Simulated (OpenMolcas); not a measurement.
# LiH (SMILES [LiH]), step by step

We compute a series of 9 runs (HF/def2-SVP, CASSCF(2,5)/def2-SVP, CASPT2(2,5)/def2-SVP, CASPT2[IPEA 0](2,5)/def2-SVP, SC-NEVPT2(2,5)/def2-SVP, PC-NEVPT2(2,5)/def2-SVP, MC-PDFT[tPBE](2,5)/def2-SVP, MRCI(2,5)/def2-SVP, and more) of LiH. 

The results are computed with OpenMolcas 26.06.

**What is known from experiment.**

Lithium hydride, LiH, free molecule: measured properties

For the X ¹Σ⁺ ground state, reference works give an equilibrium bond length of 1.596 Å [7], with 1.59535 Å [9] and 1.60 Å [10] as further compiled values. The harmonic wavenumber ω_e is 1405.6 cm⁻¹ [7] or 1405.7 cm⁻¹ [6], and the rotational constant B_e is 7.514 cm⁻¹ [7]. Taken with the bond length, this B_e fits ⁷LiH. A rotational constant given simply as B, 7.51 cm⁻¹ [8], matches B_e and not the slightly smaller constant of the vibrational ground level.

The compiled dipole moments are 5.884 D [11], 5.88 D [10] and −5.882 D [12]. The last follows a convention in which a positive sign would put the negative charge on lithium [12], so its minus sign means Li⁺H⁻.

Three lines of the A ¹Σ⁺ – X ¹Σ⁺ system of ⁷LiH were measured by laser-induced fluorescence in a cold supersonic beam, with lithium supplied by laser ablation [5]. From v″ = 0 to v′ = 3, R(0) lies at 805798.1 GHz and R(1) at 805702.4 GHz; from v″ = 1 to v′ = 6, R(0) lies at 797837.6 GHz [5]. The wavemeter's absolute accuracy was ±0.6 GHz, and the frequencies agree with earlier tabulated ones or, for untabulated lines, with values from Dunham coefficients [5]. Each is a transition between single rovibrational levels, to be compared with a calculated level difference and not with a vertical excitation energy.

The compiled energy for dissociation into gaseous atoms is 56 kcal/mol at 0 K [3], and the bond enthalpy at 298 K is 56.91 ± 0.01 kcal/mol [1]. The zero-point energy, about 2 kcal/mol, has to be added to the 0 K value before it is compared with a calculated well depth. The standard enthalpy of formation of the gas is 139.2 kJ/mol [15], which is consistent with the 298 K bond enthalpy.

The compiled electron affinity is 0.342 ± 0.012 eV [4]. Two further compiled values belong to the deuterated molecule, LiD: a first ionization energy of 7.7 ± 0.1 eV [13], and a quadrupole coupling eqQ at the deuteron of 0.033 ± 0.001 MHz, from molecular beam resonance [14]. The isotope shift of the ionization energy is well below the quoted uncertainty.

One compiled dissociation energy, 2.43 eV, is labelled as a room-temperature value [2]. The label is doubtful, since the figure matches the 0 K energy and falls below the 298 K enthalpy.

Sources

[1] a printed reference work, on ionic radii and diatomic bond strengths tables
[2] a printed reference work, on covalent bonding in s-state diatomic molecules
[3] a printed reference work, on heats of formation and dissociation energies
[4] a printed reference work, on electron affinities of molecules and radicals
[5] "A supersonic beam of cold lithium hydride molecules" (2006, arXiv:physics/0612163)
[6] a printed reference work, on ab initio calculations of small molecule properties
[7] a printed reference work, on spectroscopic constants of diatomic molecules
[8] a printed reference work, on rotational energy levels and spectroscopy of linear molecules
[9] a printed reference work, on spectroscopic constants of diatomic molecules
[10] a printed reference work, on bond lengths and dipole moments of small molecules
[11] a printed reference work, on electric dipole moments of small molecules
[12] a printed reference work, on semiempirical orbital calculations compared with observed diatomic molecules
[13] a printed reference work, on gas-phase ionization energies and ion formation enthalpies
[14] a printed reference work, on hyperfine interactions from molecular beam resonance spectroscopy
[15] a printed reference work, on thermodynamic formation data for lead, lithium, magnesium compounds

This is context; the session makes no direct comparison.

**1. Starting point**

The species is LiH (2 atoms), meant as a singlet with charge 0. SMILES: `[LiH]`. The Li1–H2 distance was set to 3.191 Å, away from the relaxed value.

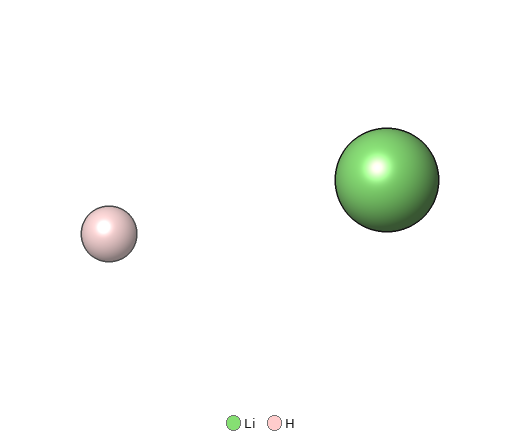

The structure, seen from a chosen angle (lithium green, hydrogen pink).

**2. A single-point energy at HF/def2-SVP (run 1)**

The input, step1.input:

```
&GATEWAY
BASLIB
$CurrDir
COORD
2
angstrom
Li       0.000000       0.000000      -1.595700
H        0.000000       0.000000       1.595700
BASIS
def2-SVP
GROUP
NoSym
&SEWARD
&SCF
PRORBITALS
1 1
```

The basis set def2-SVP is read from a file made from the Basis Set Exchange's data (not shown).

The run is started by

```console
$ export MOLCAS_MEM=1860
$ pymolcas step1.input > step1.log
```

Log:

```text
--- Start Module: gateway ---
[...]
--- Stop Module: gateway /rc=_RC_ALL_IS_WELL_ ---
--- Start Module: seward ---
[...]
      Basis functions           14
--- Stop Module: seward /rc=_RC_ALL_IS_WELL_ ---
--- Start Module: scf ---
[...]
       Convergence after   8 Iterations
[...]
::    Total SCF energy                                 -7.8956199632
[...]
      Total spin, S                                     0.0000000000
[...]
      Total electronic charge=    4.000000
      Total            charge=   -0.000000
[...]
      Dipole Moment (debye):
      Origin of the operator (angstrom)=    0.0000    0.0000   -1.1948
                   X= -7.7556E-16               Y=  2.9039E-16               Z= -9.7236E+00           Total=  9.7236E+00
      Quadrupole Moment (debye*angstrom):
[...]
--- Stop Module: scf /rc=_RC_ALL_IS_WELL_ ---
[...]
```

Wall time 1.5 s (1 thread of Arm Neoverse V1, shared host); peak memory 0.37 GiB.

**3. A single-point energy at CASSCF(2,5)/def2-SVP (run 2)**

The input, step2.inp:

```
&gateway
  baslib=$CurrDir
  coord
  2
  angstrom
  Li       0.000000       0.000000      -1.595700
  H        0.000000       0.000000       1.595700
  basis=def2-SVP
  group=NoSym

&seward

&rasscf
  fileorb=$CurrDir/step1.ScfOrb
  spin=1
  nactel=2 0 0
  inactive=1
  ras2=5
  orblisting=Nothing
```

The basis set def2-SVP is read from a file made from the Basis Set Exchange's data (not shown).

The run is started by

```console
$ export MOLCAS_MEM=1860
$ pymolcas step2.inp > step2.log
```

Log:

```text
--- Start Module: gateway ---
[...]
--- Stop Module: gateway /rc=_RC_ALL_IS_WELL_ ---
--- Start Module: seward ---
[...]
      Basis functions           14
--- Stop Module: seward /rc=_RC_ALL_IS_WELL_ ---
--- Start Module: rasscf ---
[...]
      Number of active orbitals                  5
[...]
      Spin quantum number                      0.0
[...]
      Active orbitals                            5
[...]
      Number of CSFs                            15
[...]
      Number of root(s) required                 1
[...]
 ###    WARNING: Large orbital rotation.                                     ###
 ###############################################################################
      Molecular orbital   6 of symmetry 1 MO space 2  weight is    0.354353
[...]
 ###    WARNING: Large orbital rotation.                                     ###
 ###############################################################################
      Molecular orbital   7 of symmetry 1 MO space 3  weight is    0.486740
[...]
      Convergence after 42 iterations
[...]
      printout of CI-coefficients larger than  0.05 for root  1
      energy=      -7.940974
      conf/sym  11111     Coeff  Weight
             1  20000  -0.92117 0.84855
             3  02000   0.38822 0.15071
      Natural orbitals and occupation numbers for root  1
      sym 1:   1.697110   0.301423   0.000359   0.000359   0.000749
      ************************************************************************************************************************
      *                                                    Final results                                                     *
[...]
::    RASSCF root number  1 Total energy:     -7.94097435
[...]
      Total electronic charge=    4.000000
      Total            charge=   -0.000000
[...]
      Dipole Moment (debye):
      Origin of the operator (angstrom)=    0.0000    0.0000   -1.1948
                   X=  7.1696E-08               Y=  1.7547E-06               Z= -4.6870E+00           Total=  4.6870E+00
      Quadrupole Moment (debye*angstrom):
[...]
--- Stop Module: rasscf /rc=_RC_ALL_IS_WELL_ ---
[...]
```

Wall time 2.3 s (1 thread of Arm Neoverse V1, shared host); peak memory 0.37 GiB.

Run 3 isn't shown in full; the table further down has it.

**4. A single-point energy at CASPT2[IPEA 0](2,5)/def2-SVP (run 4)**

The input, step4.inp:

```
&GATEWAY
 BasLib
 $CurrDir
 Coord
 2
 angstrom
 Li       0.000000       0.000000      -1.595700
 H        0.000000       0.000000       1.595700
 Basis
 def2-SVP
 Group
 NoSym

&SEWARD

&RASSCF
 FileOrb
 $CurrDir/step2.RasOrb
 Spin
 1
 Nactel
 2 0 0
 Inactive
 1
 Ras2
 5
 OrbListing
 Nothing

&CASPT2
 IPEA
 0
 Imaginary
 0.1
 Frozen
 0
```

The basis set def2-SVP is read from a file made from the Basis Set Exchange's data (not shown).

The run is started by

```console
$ export MOLCAS_MEM=1860
$ pymolcas step4.inp > step4.log
```

Log:

```text
--- Start Module: gateway ---
[...]
--- Stop Module: gateway /rc=_RC_ALL_IS_WELL_ ---
[...]
      Basis functions           14
[...]
--- Start Module: rasscf ---
[...]
      Number of active orbitals                  5
[...]
      Spin quantum number                      0.0
[...]
      Active orbitals                            5
[...]
      Number of CSFs                            15
[...]
      Number of root(s) required                 1
[...]
      Convergence after  4 iterations
[...]
      printout of CI-coefficients larger than  0.05 for root  1
      energy=      -7.940974
      conf/sym  11111     Coeff  Weight
             1  20000  -0.92117 0.84855
             3  02000   0.38822 0.15071
      Natural orbitals and occupation numbers for root  1
      sym 1:   1.697107   0.301426   0.000359   0.000359   0.000749
      ************************************************************************************************************************
      *                                                    Final results                                                     *
[...]
::    RASSCF root number  1 Total energy:     -7.94097435
[...]
      Total electronic charge=    4.000000
      Total            charge=   -0.000000
[...]
      Dipole Moment (debye):
      Origin of the operator (angstrom)=    0.0000    0.0000   -1.1948
                   X=  3.5874E-08               Y=  8.7797E-07               Z= -4.6870E+00           Total=  4.6870E+00
      Quadrupole Moment (debye*angstrom):
[...]
--- Stop Module: rasscf /rc=_RC_ALL_IS_WELL_ ---
--- Start Module: caspt2 ---
[...]
 ###    WARNING: User changed nr of frozen orbitals.                         ###
 ###############################################################################
[...]
      E2 (Variational):          -0.0027847871
      Total energy:              -7.9437591396
[...]
      Reference weight:           0.99924
[...]
::    CASPT2 Root  1     Total energy:     -7.94375914
[...]
--- Stop Module: caspt2 /rc=_RC_ALL_IS_WELL_ ---
[...]
```

Wall time 1.7 s (1 thread of Arm Neoverse V1, shared host); peak memory 0.37 GiB.

Runs 5 to 8 aren't shown in full; the table further down has their settings and results.

**5. The energy at MRACPF(2,5)/def2-SVP (run 9)**

The input, step9.input:

```
* HLi MR-ACPF
&GATEWAY
BasLib=$CurrDir
Coord
2
angstrom
Li       0.000000       0.000000      -1.595700
H        0.000000       0.000000       1.595700
Basis=def2-SVP
Group=NoSym
&SEWARD
&RASSCF
FileOrb=$CurrDir/step2.RasOrb
Spin=1
Nactel=2 0 0
Inactive=1
Ras2=5
OrbListing=Nothing
&MOTRA
LumOrb
Frozen=0
&GUGA
Electrons=4
Spin=1
Inactive=1
Active=5
CIAll=1
&MRCI
ACPF
```

The basis set def2-SVP is read from a file made from the Basis Set Exchange's data (not shown).

The run is started by

```console
$ export MOLCAS_MEM=1860
$ pymolcas step9.input > step9.log
```

Log:

```text
--- Start Module: gateway ---
[...]
--- Stop Module: gateway /rc=_RC_ALL_IS_WELL_ ---
[...]
      Basis functions           14
[...]
      Number of active orbitals                  5
[...]
      Spin quantum number                      0.0
[...]
      Active orbitals                            5
[...]
      Number of CSFs                            15
[...]
      Number of root(s) required                 1
[...]
      Convergence after  4 iterations
[...]
      printout of CI-coefficients larger than  0.05 for root  1
      energy=      -7.940974
      conf/sym  11111     Coeff  Weight
             1  20000  -0.92117 0.84855
             3  02000   0.38822 0.15071
      Natural orbitals and occupation numbers for root  1
      sym 1:   1.697107   0.301426   0.000359   0.000359   0.000749
      ************************************************************************************************************************
      *                                                    Final results                                                     *
[...]
::    RASSCF root number  1 Total energy:     -7.94097435
[...]
      Dipole Moment (debye):
      Origin of the operator (angstrom)=    0.0000    0.0000   -1.1948
                   X=  3.5874E-08               Y=  8.7797E-07               Z= -4.6870E+00           Total=  4.6870E+00
      Quadrupole Moment (debye*angstrom):
[...]
      *** WARNING: Default frozen orbitals is overwritten by user input.
      *** Default values:   1
[...]
--- Start Module: guga ---
[...]
--- Stop Module: guga /rc=_RC_ALL_IS_WELL_ ---
--- Start Module: mrci ---
[...]
       USE THE DEFAULT ACPF G-VALUE GFAC=  0.50000000000000000
[...]
    MR ACPF CALCULATION.
[...]
            REFERENCE CI ENERGY:    -7.94097435
[...]
        ACPF CORRELATION ENERGY:    -0.00311999
                    ACPF ENERGY:    -7.94409434
[...]
      Total electronic charge=    4.000000
      Total            charge=    0.000000
[...]
  ACPF State   1     Total energy:     -7.94409434
[...]
--- Stop Module: mrci /rc=_RC_ALL_IS_WELL_ ---
[...]
```

It took 1.7 s on 1 thread of Arm Neoverse V1, shared host; peak memory 0.37 GiB.

**6. All runs side by side**

| run | level | active rule | inactive | energy (Eh) | dipole moment (D) of the reference | wall time |
| --- | --- | --- | --- | --- | --- | --- |
| 1 | HF/def2-SVP | – | – | -7.895620 | 9.72 | 1.5 s |
| 2 | CASSCF(2,5)/def2-SVP | full valence | 1 | -7.940974 | 4.69 | 2.3 s |
| 3 | CASPT2(2,5)/def2-SVP | full valence | 1 | -7.943733 | 4.69 | 1.7 s |
| 4 | CASPT2[IPEA 0](2,5)/def2-SVP | full valence | 1 | -7.943759 | 4.69 | 1.7 s |
| 5 | SC-NEVPT2(2,5)/def2-SVP | full valence | 1 | -7.943602 | 4.69 | 1.7 s |
| 6 | PC-NEVPT2(2,5)/def2-SVP | full valence | 1 | -7.943602 | 4.69 | 1.7 s |
| 7 | MC-PDFT[tPBE](2,5)/def2-SVP | full valence | 1 | -7.977268 | 4.69 | 1.8 s |
| 8 | MRCI(2,5)/def2-SVP | full valence | 1 | -7.944093 | 4.69 | 1.7 s |
| 9 | MRACPF(2,5)/def2-SVP | full valence | 1 | -7.944094 | 4.69 | 1.7 s |

**7. Results**

| quantity | value |
| --- | --- |
| run 9, MRACPF(2,5)/def2-SVP: total energy | -7.94409 Eh |
| run 9, MRACPF(2,5)/def2-SVP: dipole moment (CASSCF density) | 4.69 D |

**Reading.** Below the HF energy at the same shape and in the same basis (def2-SVP): CASSCF(2,5) -45.4 mEh; CASPT2(2,5) -48.1 mEh; CASPT2[IPEA 0](2,5) -48.1 mEh; SC-NEVPT2(2,5) -48.0 mEh; PC-NEVPT2(2,5) -48.0 mEh; MRCI(2,5) -48.5 mEh. Active-space methods hold only the correlation inside their space unless a perturbation or CI step follows. All runs together took 16 s, the longest 2.3 s.
